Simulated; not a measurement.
# One shape, several levels: BF3 (boron trifluoride)

We compute a comparison of 6 runs (CAM-B3LYP/STO-3G, UPBE0/STO-3G, revPBE/STO-3G, wB97X/STO-3G, UMP2/STO-3G, CCSD(T)/STO-3G) of BF3 (boron trifluoride). 

Program for the calculation: unnamed code.

35 further runs of the same task are left out: 2 that didn't finish, 33 set aside as unsound or not needed.

**What is known from experiment.**

Boron trifluoride is a planar molecule of $D_{3h}$ symmetry. A compiled B–F distance, obtained from electron diffraction and infrared data, is $1.313$ Å [8].

Compiled vibrational fundamentals for the isotopologue $^{10}$BF$_3$ are $888\ \mathrm{cm^{-1}}$ for $\nu_1$ ($A_1'$), $718\ \mathrm{cm^{-1}}$ for $\nu_2$ ($A_2''$), $1505\ \mathrm{cm^{-1}}$ for $\nu_3$ ($E'$) and $482\ \mathrm{cm^{-1}}$ for $\nu_4$ ($E'$) [6]. In absolute terms the boron mass matters most for $\nu_3$, which lies some $50\ \mathrm{cm^{-1}}$ lower in the more abundant $^{11}$BF$_3$, whereas $\nu_1$ leaves the boron atom at rest and is almost unaffected. Compared with a static calculation, vibrational averaging lengthens the bond by a few thousandths of an ångström, and anharmonicity places the fundamentals about 1–2 % below the harmonic wavenumbers.

The compiled enthalpy of formation of the gas from the elements is $-271.082\ \mathrm{kcal\,mol^{-1}}$ at 0 K [1] and $-1135.95 \pm 0.8\ \mathrm{kJ\,mol^{-1}}$ at 298.15 K [2]. The standard molar entropy of the gas at 298.15 K is given as $254.12\ \mathrm{J\,mol^{-1}\,K^{-1}}$ [5].

Compiled ionisation energies from ultraviolet photoelectron spectroscopy cover four bands. The first, assigned to $1a_2'$, has an adiabatic energy of $15.57 \pm 0.02$ eV and a vertical energy of $15.95 \pm 0.02$ eV [4]. In the same order, the values are $16.30 \pm 0.01$ and $16.67 \pm 0.01$ eV for $1e''$, $16.92 \pm 0.01$ and $17.14 \pm 0.01$ eV for $3e'$, and $18.98 \pm 0.01$ and $19.13 \pm 0.02$ eV for $1a_2''$ [4]. The assignment of the first three bands is disputed: another study gives them to $3e'$, $1a_2'$ and $1e''$, in that order [4]. The gap between adiabatic and vertical energies narrows from $0.38$ eV in the first band to $0.15$ eV in the last.

Vacuum-ultraviolet absorption was measured with synchrotron radiation on gas enriched in $^{10}$B, at pressures up to 101 kPa; the uncertainty of $\pm 0.25$ nm on each peak reflects the spectrometer resolution [3]. The absorption in this range is very weak. Peaks occur at $137.88$, $139.41$ and $140.76$ nm in one band, and at $154.56$, $157.37$ and $159.95$ nm in a second [3]. A third band has peaks at $193.97$, $195.59$, $197.04$, $198.62$, $200.16$, $201.70$ and $203.37$ nm, tentatively read as a vibrational series of a transition that changes the molecular symmetry [3]. Neighbouring peaks in this band are about $0.05$ eV apart; if the reading is right, they mark vibronic levels, and no single one gives the vertical excitation energy. At shorter wavelengths, earlier work quoted in the same paper found its longest-wavelength distinctive feature at 95 nm, with a peak cross section of 45 Mb [3].

The compiled average dipole polarizability of the ground state is $3.31 \times 10^{-24}\ \mathrm{cm^3}$ [7]. This is well above the usual electronic polarizability, about $2.4 \times 10^{-24}\ \mathrm{cm^3}$, and is unsuited to comparison with a purely electronic result.

Compiled nuclear magnetic resonance data give a $^{19}$F shift of $-131$ ppm relative to CFCl$_3$, a $^{11}$B shift of $10$ ppm relative to Et$_2$O·BF$_3$, and a one-bond $^{11}$B–$^{19}$F coupling of $15$ Hz [9].

Sources

[1] a printed reference work, on thermochemical data of barium, beryllium, bismuth, boron compounds
[2] a printed reference work, on standard thermochemical values of elements and compounds
[3] "High-resolution, vacuum-ultraviolet absorption spectrum of boron trifluoride" (2014, arXiv:1410.4737)
[4] a printed reference work, on ultraviolet photoelectron ionization energies of small molecules
[5] a printed reference work, on thermodynamic functions of common elements and compounds
[6] a printed reference work, on vibrational frequencies of planar XY3 molecules and ions
[7] a printed reference work, on average electric dipole polarizabilities of molecules
[8] a printed reference work, on gas-phase structures of small inorganic molecules
[9] a printed reference work, on NMR chemical shifts and coupling constants of heteronuclei

This is context; the session makes no direct comparison.

### 1 Starting point

BF3: 4 atoms, total charge 0, spin state singlet. SMILES: `FB(F)F`. The F4–B1 distance was set to 1.951 Å, away from the relaxed value.

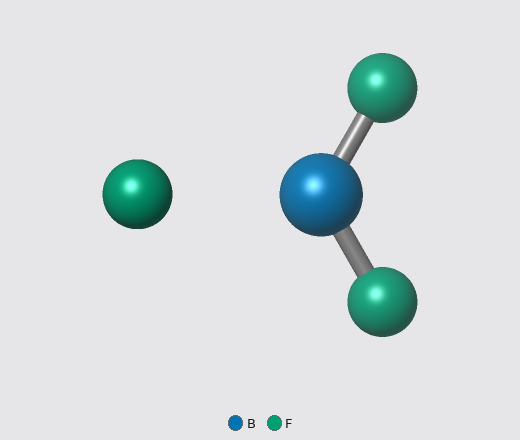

Viewed from a chosen angle; boron blue, fluorine teal.

### 2 The energy at CAM-B3LYP/STO-3G (run 1)

Contents of input.yaml:

```yaml
crystal:
  periodic: [false, false, false]
  atoms:
    - symbol: B
      position_ang: [0.337232, 0.556109, -0.002320]
    - symbol: F
      position_ang: [1.637412, 0.528419, 0.011350]
    - symbol: F
      position_ang: [-0.289118, 1.695829, -0.019370]
    - symbol: F
      position_ang: [-0.674160, -1.112140, 0.004010]
basis:
  gaussian: {orbitals: STO-3G}
accuracy: high
total_charge: 0
hamiltonian: {xc: {name: CAM-B3LYP}}
```

Started as:

```console
$ dft run input.yaml --threads 1 --pin off --max-ram 2610MiB --events-out events.jsonl --progress --plain --runs-dir runs
```

What it wrote:

```text
Warning: RAYON_NUM_THREADS=1 ignored (pool sized by the plan → 1); use --threads N
Functional definition: CAM-B3LYP
  name "CAM-B3LYP"
  parameter alpha = 0.19
  parameter beta = 0.46
  parameter omega = 0.33/bohr
  parameter ac = 0.81
  exchange = (1 - alpha - beta)*b88_x + beta*b88_x_sr(omega) + alpha*exact_x + beta*exact_x_lr(omega)
  correlation = (1 - ac)*vwn5_c + ac*lyp_c
356 factors; integrals over basis functions are off by at most 3.2e-8 eV
161 factors; integrals over basis functions are off by at most 8.7e-10 eV
mean field evaluation 1: about -8692.6945 eV, gradient 2.9e1 eV
mean field evaluation 2: about -8658.0150 eV, gradient 1.2e2 eV
mean field evaluation 4: about -8697.2726 eV, gradient 4.0e0 eV
mean field evaluation 8: about -8697.3064 eV, gradient 4.0e-2 eV
mean field evaluation 16: about -8697.3064 eV, gradient 2.5e-6 eV
mean field -8697.30641212 eV, -319.6201153993 hartree, gradient 2.7e-8 eV, S^2 0.000000; 0 other end points of the search recorded, 0 dependent functions left out
reference -8697.30642118 eV, -319.6201157323 hartree; 16, 16 occupied and 4, 4 virtual orbitals, 356 factors
Total energy: -8697.30642118 eV, -319.6201157323 hartree
```

Run time: 1.1 s. Hardware: 1 thread of Arm Neoverse V1, shared host; peak memory 0.093 GiB.

### 3 The energy at UPBE0/STO-3G (run 2)

input.yaml: that of step 2 with these lines changed.

```diff
@@ -1 +1,4 @@
+basis:
+  gaussian:
+    orbitals: STO-3G
 crystal:
@@ -11,6 +14,8 @@
       position_ang: [-0.674160, -1.112140, 0.004010]
-basis:
-  gaussian: {orbitals: STO-3G}
+total_charge: 0
+hamiltonian:
+  xc: {name: PBE0}
+magnetization:
+  spin_polarized: true
+  initial_magnetization: 0
 accuracy: high
-total_charge: 0
-hamiltonian: {xc: {name: CAM-B3LYP}}
```

Started as:

```console
$ dft run input.yaml --threads 1 --pin off --max-ram 2610MiB --events-out events.jsonl --progress --plain --runs-dir runs
```

What it wrote:

```text
Warning: RAYON_NUM_THREADS=1 ignored (pool sized by the plan → 1); use --threads N
Functional definition: PBE0
  name "PBE0"
  parameter a = 0.25
  parameter kappa = 0.804
  parameter beta = 0.06672455060314922
  exchange = (1 - a)*pbe_x(kappa = kappa, mu = beta*pi^2/3) + a*exact_x
  correlation = pbe_c(beta = beta)
356 factors; integrals over basis functions are off by at most 3.2e-8 eV
mean field evaluation 1: about -8689.8991 eV, gradient 1.8e1 eV
mean field evaluation 2: about -8612.5557 eV, gradient 9.4e1 eV
mean field evaluation 4: about -8693.4901 eV, gradient 2.0e0 eV
mean field evaluation 8: about -8693.4958 eV, gradient 6.0e-2 eV
mean field evaluation 16: about -8693.4959 eV, gradient 1.0e-6 eV
mean field -8693.49585754 eV, -319.4800801015 hartree, gradient 7.5e-9 eV, S^2 0.000000; 0 other end points of the search recorded, 0 dependent functions left out
reference -8693.49585842 eV, -319.4800801338 hartree; 16, 16 occupied and 4, 4 virtual orbitals, 356 factors
Total energy: -8693.49585842 eV, -319.4800801338 hartree
```

Wall time 1.8 s (1 thread of Arm Neoverse V1, shared host); peak memory 0.12 GiB.

Run 3 isn't shown in full; the table further down has it.

### 4 A single-point energy at wB97X/STO-3G (run 4)

Contents of run.yaml:

```yaml
crystal:
  periodic: [false, false, false]
  atoms:
    - {symbol: B, position_ang: [0.337232, 0.556109, -0.002320]}
    - {symbol: F, position_ang: [1.637412, 0.528419, 0.011350]}
    - {symbol: F, position_ang: [-0.289118, 1.695829, -0.019370]}
    - {symbol: F, position_ang: [-0.674160, -1.112140, 0.004010]}
basis:
  gaussian: {orbitals: STO-3G}
hamiltonian: {xc: {name: wB97X}}
accuracy: high
```

Started as:

```console
$ dft run run.yaml --threads 1 --pin off --max-ram 2610MiB --events-out events.jsonl --progress --plain --runs-dir runs
```

What it wrote, cut to the lines that bear on the results:

```text
Warning: RAYON_NUM_THREADS=1 ignored (pool sized by the plan → 1); use --threads N
Functional definition: wB97X
  name "wB97X"
[...]
      + exact_x_lr(omega)
[...]
      + integral(e_c_pw_opposite_spin*poly(b97_u_opposite, 1, cos1, cos2, cos3, cos4))
356 factors; integrals over basis functions are off by at most 3.2e-8 eV
150 factors; integrals over basis functions are off by at most 8.0e-10 eV
[...]
mean field -8699.75102994 eV, -319.7099534472 hartree, gradient 2.7e-8 eV, S^2 0.000000; 0 other end points of the search recorded, 0 dependent functions left out
reference -8699.75102894 eV, -319.7099534106 hartree; 16, 16 occupied and 4, 4 virtual orbitals, 356 factors
Total energy: -8699.75102894 eV, -319.7099534106 hartree
```

Run time: 4.8 s. Hardware: 1 thread of Arm Neoverse V1, shared host; peak memory 0.23 GiB.

Run 5 isn't shown in full; the table further down has it.

### 5 A single-point energy at CCSD(T)/STO-3G (run 6)

Contents of job.yaml:

```yaml
crystal:
  periodic: [false, false, false]
  atoms:
    - symbol: B
      position_ang: [0.337232, 0.556109, -0.002320]
    - symbol: F
      position_ang: [1.637412, 0.528419, 0.011350]
    - symbol: F
      position_ang: [-0.289118, 1.695829, -0.019370]
    - symbol: F
      position_ang: [-0.674160, -1.112140, 0.004010]
basis:
  gaussian: {orbitals: STO-3G}
correlation: {method: ccsd_t, frozen_orbitals: {B: 1, F: 1}}
accuracy: high
scf: {omitted_lower_state_checks: [cluster_reference, increment]}
```

Started as:

```console
$ dft run job.yaml --threads 1 --pin off --max-ram 2610MiB --events-out events.jsonl --progress --plain --runs-dir runs
```

What it wrote:

```text
Warning: RAYON_NUM_THREADS=1 ignored (pool sized by the plan → 1); use --threads N
[... 11 lines left out ...]
4 core orbitals not correlated: weight in the atoms' cores, before any rotation towards them, 1.000 or more for the frozen orbitals, at most 0.000 for the correlated occupied ones
[... 29 lines left out ...]
Total energy: -8670.83158119 eV, -318.6471833082 hartree
Checks for a lower state left out: cluster_reference, increment
```

It took 0.22 s on 1 thread of Arm Neoverse V1, shared host.

### 6 All runs side by side

```csv
run,level,frozen core orbitals,energy (Eh),wall time
1,CAM-B3LYP/STO-3G,–,-319.620116,1.1 s
2,UPBE0/STO-3G,–,-319.480080,1.8 s
3,revPBE/STO-3G,–,-319.680040,1 s
4,wB97X/STO-3G,–,-319.709953,4.8 s
5,UMP2/STO-3G,4,-318.587913,0.34 s
6,CCSD(T)/STO-3G,4,-318.647183,0.22 s
```

### 7 Results

| quantity | value |
| --- | --- |
| run 6: total energy | -318.64718 Eh |
| run 6: correlation energy (4 core orbitals frozen) | -162.3 mEh |
| run 6: (T) correction | -10.25 mEh |
| run 6: T1 diagnostic | 0.017 |

Totals of different functionals can't be ranked against each other. In run 6 the log says that unrestricted orbitals would lower the reference, so the values rest on an unstable closed-shell determinant (other closed-shell runs at this shape may share the fault). In runs 1, 2, 3, 4, 5, 6 the basis is minimal, so the values are rough. Spin contamination of the reference: run 5 ⟨S²⟩ = 0.51. All runs together took 9.3 s, the longest 4.8 s.
